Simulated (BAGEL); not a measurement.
# HF/STO-3G (density fitting with qzvpp-jkfit) run of C2H2Cl2 (trans-1,2-dichloroethylene)

What is the vertical ionisation energy of C2H2Cl2 (trans-1,2-dichloroethylene) at HF/STO-3G (density fitting with qzvpp-jkfit)? 

The results are computed with BAGEL 1.2.2.

**Experimental background.**

Q: How strongly does each isomer bind a positron?
A: Resonant annihilation in low-pressure gas gives binding energies of 66 ± 10 meV for the cis isomer and 14 ± 3 meV for the trans isomer [1]. The cis error bar is large because of additional uncertainties in the measurement [1].

Q: What is the dipole moment?
A: Reference works give 1.90 D [2] and 1.89 D [3] for the cis isomer. In the trans isomer the dipole vanishes by symmetry.

Q: What is the polarisability?
A: A reference work gives a mean electronic polarisability of 7.78 × 10⁻²⁴ cm³ [5]. This is an older value and not a fine test of a calculation.

Q: Where does ionisation begin?
A: Photoelectron spectra taken at 22.3 eV show signal from about 9.5 eV for both isomers, due to ionisation into the X state of the cation [4]. This onset lies below the vertical ionisation energy, which is what a calculation at the fixed neutral geometry gives.

Q: Where does the molecule absorb in the ultraviolet?
A: The broad absorption peaks near 190 nm (6.5 eV) for cis and near 200 nm (6.2 eV) for trans, as quoted from earlier work [4]. Its assignment to a π → π* transition draws on calculated excitation energies [4]. A band maximum is only an approximate measure of the vertical excitation energy.

Sources

[1] "Effect of chlorination on positron binding to hydrocarbons: experiment and theory" (2021, arXiv:2104.05338)
[2] a printed reference work, on selected electric dipole moments of small molecules
[3] a printed reference work, on dipole moments and molecular geometry
[4] "Ultrafast photochemical processes in 1,2-dichloroethene measured with a universal XUV probe" (2024, doi:10.1039/d4cp02952f)
[5] a printed reference work, on dielectric and polar properties of organic molecules

The runs below aren't set against these values.

## 1. The molecule

C2H2Cl2: 6 atoms, total charge 0, spin state singlet. SMILES: `Cl/C=C/Cl`. The shape is that of a GFN2-xTB optimisation.

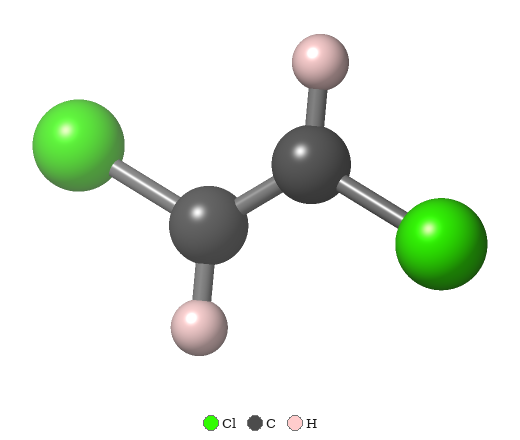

The structure, seen from a chosen angle (chlorine green, carbon dark grey, hydrogen pink).

## 2. A single-point energy at HF/STO-3G (density fitting with qzvpp-jkfit)

File input.json:

```json
{ "bagel" : [

{
  "title" : "molecule",
  "basis" : "sto-3g",
  "df_basis" : "qzvpp-jkfit",
  "angstrom" : true,
  "geometry" : [
    { "atom" : "Cl", "xyz" : [    1.724330,   -0.267400,    1.227460 ] },
    { "atom" : "C", "xyz" : [    0.613450,   -0.236580,   -0.075860 ] },
    { "atom" : "C", "xyz" : [   -0.613700,    0.235980,    0.074770 ] },
    { "atom" : "Cl", "xyz" : [   -1.726040,    0.268860,   -1.226520 ] },
    { "atom" : "H", "xyz" : [    0.998250,   -0.625760,   -1.005100 ] },
    { "atom" : "H", "xyz" : [   -0.996290,    0.624890,    1.005260 ] }
  ]
},
{
  "title" : "hf"
},
{
  "title" : "print",
  "file" : "orbitals.molden",
  "orbitals" : true
}

]}
```

Run with:

```
$ BAGEL_NUM_THREADS=1 BAGEL input.json > input.out
```

The log of the run:

```text
* using 1 threads per process

  ===============================================================
  ===============================================================

  *** Geometry ***

  { "atom" : "Cl", "xyz" : [      3.258511,     -0.505313,      2.319563 ] },
  { "atom" : "C", "xyz" : [      1.159252,     -0.447071,     -0.143355 ] },
  { "atom" : "C", "xyz" : [     -1.159725,      0.445938,      0.141295 ] },
  { "atom" : "Cl", "xyz" : [     -3.261743,      0.508072,     -2.317787 ] },
  { "atom" : "H", "xyz" : [      1.886419,     -1.182515,     -1.899364 ] },
  { "atom" : "H", "xyz" : [     -1.882715,      1.180871,      1.899666 ] },

  Number of auxiliary basis functions:      442

  Since a DF basis is specified, we compute 2- and 3-index integrals:
    o Being stored without compression. Storage requirement is 0.003 GB

  Number of basis functions:       30
  Number of electrons      :       48

    * METHOD: MOLECULE                             0.14

  *** RHF ***

  === Nuclear Repulsion ===
   176.8063191100

      * DIIS with orbital gradients will be used.

  === RHF iteration (sto-3g) ===
      0       -985.00767134          0.01246034           0.02
      1       -985.06910195          0.00308388           0.02
      2       -985.07275959          0.00072827           0.02
      3       -985.07308790          0.00008752           0.02
      4       -985.07309308          0.00001491           0.02
      5       -985.07309323          0.00000165           0.02
      6       -985.07309323          0.00000032           0.02
      7       -985.07309323          0.00000015           0.02
      8       -985.07309323          0.00000004           0.02
      9       -985.07309323          0.00000001           0.02
    * SCF iteration converged.

    * Permanent dipole moment:
           (    0.000013,     0.000617,     0.001236) a.u.

    * METHOD: HF                                   0.26

    * METHOD: PRINT                                0.00

  ===============================================================
```

It took 0.52 s on 1 thread of Arm Neoverse V1, shared host; peak memory 0.084 GiB.

## 3. The doublet cation at the same level

File hf.json:

```json
{ "bagel" : [

{
  "title" : "molecule",
  "basis" : "sto-3g",
  "df_basis" : "qzvpp-jkfit",
  "angstrom" : "true",
  "geometry" : [
    { "atom" : "Cl", "xyz" : [       1.724330,      -0.267400,       1.227460 ] },
    { "atom" : "C", "xyz" : [       0.613450,      -0.236580,      -0.075860 ] },
    { "atom" : "C", "xyz" : [      -0.613700,       0.235980,       0.074770 ] },
    { "atom" : "Cl", "xyz" : [      -1.726040,       0.268860,      -1.226520 ] },
    { "atom" : "H", "xyz" : [       0.998250,      -0.625760,      -1.005100 ] },
    { "atom" : "H", "xyz" : [      -0.996290,       0.624890,       1.005260 ] }
  ]
},

{ "title" : "uhf", "charge" : 1, "nopen" : 1 },

{ "title" : "print", "file" : "orbitals.molden", "orbitals" : "true" }

]}
```

Run with:

```
$ BAGEL_NUM_THREADS=1 BAGEL hf.json > hf.out
```

The log of the run:

```text
* using 1 threads per process

  ===============================================================
  ===============================================================

  *** Geometry ***

  { "atom" : "Cl", "xyz" : [      3.258511,     -0.505313,      2.319563 ] },
  { "atom" : "C", "xyz" : [      1.159252,     -0.447071,     -0.143355 ] },
  { "atom" : "C", "xyz" : [     -1.159725,      0.445938,      0.141295 ] },
  { "atom" : "Cl", "xyz" : [     -3.261743,      0.508072,     -2.317787 ] },
  { "atom" : "H", "xyz" : [      1.886419,     -1.182515,     -1.899364 ] },
  { "atom" : "H", "xyz" : [     -1.882715,      1.180871,      1.899666 ] },

  Number of auxiliary basis functions:      442

  Since a DF basis is specified, we compute 2- and 3-index integrals:
    o Being stored without compression. Storage requirement is 0.003 GB

  Number of basis functions:       30
  Number of electrons      :       48

    * METHOD: MOLECULE                             0.14

  *** Open-shell HF ***

  === Nuclear Repulsion ===
   176.8063191100

      * DIIS with orbital gradients will be used.

  === UHF iteration (sto-3g) ===
      0       -984.56830850          0.04599414           0.04
      1       -984.71887229          0.02404991           0.04
      2       -984.75689427          0.01118309           0.04
      3       -984.76654522          0.00108414           0.04
      4       -984.76682544          0.00027821           0.04
      5       -984.76686414          0.00014400           0.04
      6       -984.76688057          0.00007073           0.04
      7       -984.76688690          0.00000606           0.04
      8       -984.76688694          0.00000104           0.04
      9       -984.76688694          0.00000037           0.04
     10       -984.76688694          0.00000016           0.04
     11       -984.76688695          0.00000007           0.04
     12       -984.76688695          0.00000004           0.04
     13       -984.76688695          0.00000003           0.04
     14       -984.76688695          0.00000001           0.04
     15       -984.76688695          0.00000001           0.04
     16       -984.76688695          0.00000001           0.04
    * SCF iteration converged.

    * S^2 (UHF) is 0.7530

    * Permanent dipole moment:
           (   -0.000287,     0.001062,     0.001655) a.u.

    * METHOD: UHF                                  0.72

    * METHOD: PRINT                                0.00

  ===============================================================
```

Run time: 0.99 s. Hardware: 1 thread of Arm Neoverse V1, shared host; peak memory 0.084 GiB.

## 4. What came out

At HF/STO-3G (density fitting with qzvpp-jkfit):

| quantity | value |
| --- | --- |
| singlet C2H2Cl2: total energy | -985.07309 Eh |
| singlet C2H2Cl2: dipole moment | 0.00 D |
| singlet C2H2Cl2: HOMO energy | -8.88 eV |
| singlet C2H2Cl2: LUMO energy | 6.83 eV |
| singlet C2H2Cl2: HOMO–LUMO gap | 15.72 eV |
| doublet cation: total energy | -984.76689 Eh |
| doublet cation: ⟨S²⟩ | 0.753 |
| vertical ionisation energy (to the doublet cation) | 8.332 eV |

What this shows: Removing an electron at fixed nuclei costs 8.33 eV (804 kJ/mol). −ε(HOMO) before ionisation, 8.88 eV, is 0.55 eV above this ionisation energy. In a minimal basis such a difference can be off by several eV, whatever the method.
